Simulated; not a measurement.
# HBr (hydrogen bromide) at SVWN5/STO-3G

What is the vertical singlet–triplet gap of HBr (hydrogen bromide) at SVWN5/STO-3G? 

The results are computed with an electronic-structure code.

40 further runs of the same task are left out: 4 that didn't finish, 36 set aside as unsound or not needed.

**What is known from experiment.**

Compiled equilibrium bond lengths of gaseous HBr are 0.1414 nm from spectroscopy [12] and 1.4145 Å from microwave spectroscopy [14]; a bond length of 1.41 Å is also tabulated [13]. Rotational constants were obtained from infrared line positions of the gas in an absorption cell, with a grating spectrometer that fully separated the lines of the two bromine isotopes [8]. For H⁷⁹Br, B₀ is 8.3516 ± 0.0001 cm⁻¹ and B₁ is 8.1190 ± 0.0001 cm⁻¹; for H⁸¹Br they are 8.3490 ± 0.0002 and 8.1165 ± 0.0002 cm⁻¹ [8]. The derived equilibrium constant of H⁷⁹Br, Bₑ = 8.4678 ± 0.0001 cm⁻¹ [8], is the one that corresponds to a calculated minimum-energy geometry. A compiled B of 8.46 cm⁻¹ [7] lies close to this equilibrium constant and well above B₀. The same infrared study places the fundamental of H⁷⁹Br at 2558.939 ± 0.001 cm⁻¹, and the first overtone at 5027.378 cm⁻¹ for H⁷⁹Br and 5026.636 cm⁻¹ for H⁸¹Br [8]. It also quotes a third overtone of H⁷⁹Br at 9694.495 cm⁻¹ from earlier photographic work [8]. Anharmonic analysis of the band centres gives a harmonic frequency ωₑ of 2649.855 cm⁻¹ for H⁷⁹Br [8]. Anharmonicity thus lowers the fundamental by about 91 cm⁻¹, and a harmonic calculation belongs beside ωₑ. Of the compiled stretching frequencies, 2558 cm⁻¹ for the vapour [18] matches the fundamental and 2650 cm⁻¹ [12] the harmonic value.

The compiled dissociation energies are 87.5 kcal/mol at 298 K [1], 87 kcal/mol [3] and 362 kJ/mol [2], which agree to within about 4 kJ/mol. A static well depth computed without spin-orbit coupling lies higher than the dissociation energy at absolute zero for two reasons: the zero-point energy of the molecule takes away about 16 kJ/mol, and the spin-orbit stabilisation of the free bromine atom about 15 kJ/mol more. At 298 K, thermal enthalpy restores about 4 kJ/mol. The enthalpy of formation of the gas from the elements is compiled as −36.2 kJ/mol [4, 5] and as −8.66 kcal/mol [6], the same value in different units; at 298 K the reference state of bromine is the liquid, so a calculation that starts from gaseous Br₂ must also include its vaporisation. The permanent dipole moment is compiled as 2.74 × 10⁻³⁰ C m [9], 0.82 D [10] and 0.827 D [11], which agree to about one per cent. Mean polarisability volumes are 3.49 Å³ from molar refraction [16], 3.58 × 10⁻²⁴ cm³ in an older compilation [15] and 3.61 × 10⁻²⁴ cm³ [17]; 1 Å³ equals 10⁻²⁴ cm³, so these values span 0.12 Å³. For the deuterated molecule DBr, the magnitude of the ⁷⁹Br nuclear quadrupole coupling is compiled as 533 MHz [19]. Comparison with a computed electric field gradient also requires the quadrupole moment of the ⁷⁹Br nucleus.

Sources

[1] a printed reference work, on bond dissociation energies of gaseous molecules
[2] a printed reference work, on chemical bonds, bond energies and intermolecular forces
[3] a printed reference work, on electronegativity, bond polarity and oxidation numbers
[4] a printed reference work, on thermochemical and physical properties of inorganic compounds
[5] a printed reference work, on standard thermodynamic data of elements and compounds
[6] a printed reference work, on heats and free energies of formation of compounds
[7] a printed reference work, on rotational energy levels and spectroscopy of linear molecules
[8] "Infrared Spectrum of Hydrobromic Aid" (1960, doi:10.6028/jres.064A.039)
[9] a printed reference work, on preparation and properties of halogens and hydrogen halides
[10] a printed reference work, on bond lengths and dipole moments of small molecules
[11] a printed reference work, on permittivity and dipole moments of gases
[12] a printed reference work, on molecular spectroscopy data for small molecules
[13] a printed reference work, on bond energies and bond lengths of simple molecules
[14] a printed reference work, on bond lengths and angles of gas-phase inorganic molecules
[15] a printed reference work, on heats of formation and intermolecular forces of molecules
[16] a printed reference work, on dipole moments and polarizabilities of small molecules
[17] a printed reference work, on molecular dipole moments, polarizabilities and electron affinities
[18] a printed reference work, on XH stretching frequencies of simple hydrides
[19] a printed reference work, on nuclear quadrupole coupling in diatomic halides

This is context; the session makes no direct comparison.

## Step 1: The structure to begin with

The species is HBr (2 atoms), meant as a singlet with charge 0. As SMILES, `Br`. The shape is that of a PBE0-D4/def2-TZVP optimisation.

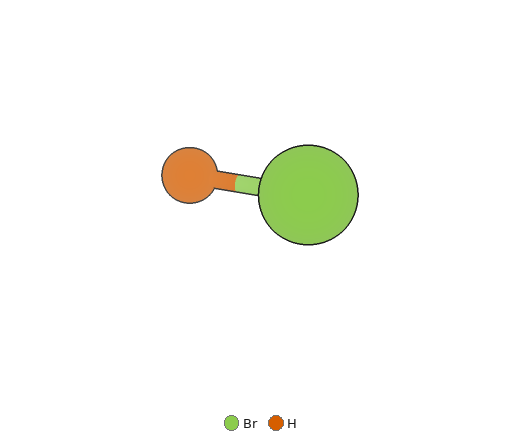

The structure, seen from a chosen angle (bromine green, hydrogen orange).

## Step 2: The energy at SVWN5/STO-3G

run.yaml

```yaml
crystal:
  periodic: [false, false, false]
  atoms:
    - symbol: Br
      position_ang: [-0.603220, 0.217960, -0.305050]
    - symbol: H
      position_ang: [0.603220, -0.217960, 0.305050]
basis:
  gaussian:
    orbitals: STO-3G
hamiltonian:
  xc: {name: SVWN5}
accuracy: high
```

Command:

```bash
$ dft run run.yaml --threads 1 --pin off --max-ram 3480MiB --events-out events.jsonl --progress --plain --runs-dir runs
```

The program printed:

```text
Warning: RAYON_NUM_THREADS=1 ignored (pool sized by the plan → 1); use --threads N
Functional definition: SVWN5
  name "SVWN5"
  exchange = slater_x
  correlation = vwn5_c
211 factors; integrals over basis functions are off by at most 9.5e-9 eV
mean field evaluation 1: about -69192.9815 eV, gradient 6.1e0 eV
mean field evaluation 2: about -69193.0274 eV, gradient 5.4e0 eV
mean field evaluation 4: about -69193.1718 eV, gradient 1.5e-2 eV
mean field evaluation 8: about -69193.1626 eV, gradient 1.5e-4 eV
mean field -69193.16255877 eV, -2542.8018232248 hartree, gradient 1.7e-10 eV, S^2 0.000000; 0 other end points of the search recorded, 0 dependent functions left out
reference -69193.16255990 eV, -2542.8018232661 hartree; 18, 18 occupied and 1, 1 virtual orbitals, 211 factors
Total energy: -69193.16255990 eV, -2542.8018232661 hartree
```

It took 0.38 s on 1 thread of Arm Neoverse V1, shared host.

## Step 3: The triplet, same level

input.yaml

```yaml
basis:
  gaussian:
    orbitals: STO-3G
crystal:
  periodic: [false, false, false]
  atoms:
    - {symbol: Br, position_ang: [-0.603220, 0.217960, -0.305050]}
    - {symbol: H, position_ang: [0.603220, -0.217960, 0.305050]}
magnetization:
  spin_polarized: true
  initial_magnetization: 2
hamiltonian:
  xc: {name: SVWN5}
accuracy: high
```

Command:

```bash
$ dft run input.yaml --threads 1 --pin off --max-ram 3480MiB --events-out events.jsonl --progress --plain --runs-dir runs
```

The program printed:

```text
Warning: RAYON_NUM_THREADS=1 ignored (pool sized by the plan → 1); use --threads N
[... 4 set-up lines as earlier in the session ...]
211 factors; integrals over basis functions are off by at most 9.5e-9 eV
mean field evaluation 1: about -69183.3028 eV, gradient 5.6e0 eV
mean field evaluation 2: about -69183.6736 eV, gradient 1.1e0 eV
mean field evaluation 4: about -69183.6762 eV, gradient 6.6e-2 eV
mean field evaluation 8: about -69183.6763 eV, gradient 3.5e-2 eV
mean field evaluation 16: about -69183.6763 eV, gradient 2.9e-9 eV
mean field -69183.67625998 eV, -2542.4532081743 hartree, gradient 1.9e-9 eV, S^2 2.000000; 1 other end points of the search recorded, 0 dependent functions left out
reference -69183.67626112 eV, -2542.4532082160 hartree; 19, 17 occupied and 0, 2 virtual orbitals, 211 factors
Total energy: -69183.67626112 eV, -2542.4532082160 hartree
```

It took 0.83 s on 1 thread of Arm Neoverse V1, shared host.

## Step 4: Outcome

At SVWN5/STO-3G:

| quantity | value |
| --- | --- |
| singlet: total energy | -2542.80182 Eh |
| triplet: total energy | -2542.45321 Eh |
| triplet: ⟨S²⟩ | 2.000 |
| vertical energy of the triplet above the singlet | 9.486 eV |

What this shows: At this shape the triplet lies 9.49 eV (219 kcal/mol) above the singlet. In a minimal basis such a difference can be off by several eV, whatever the method.
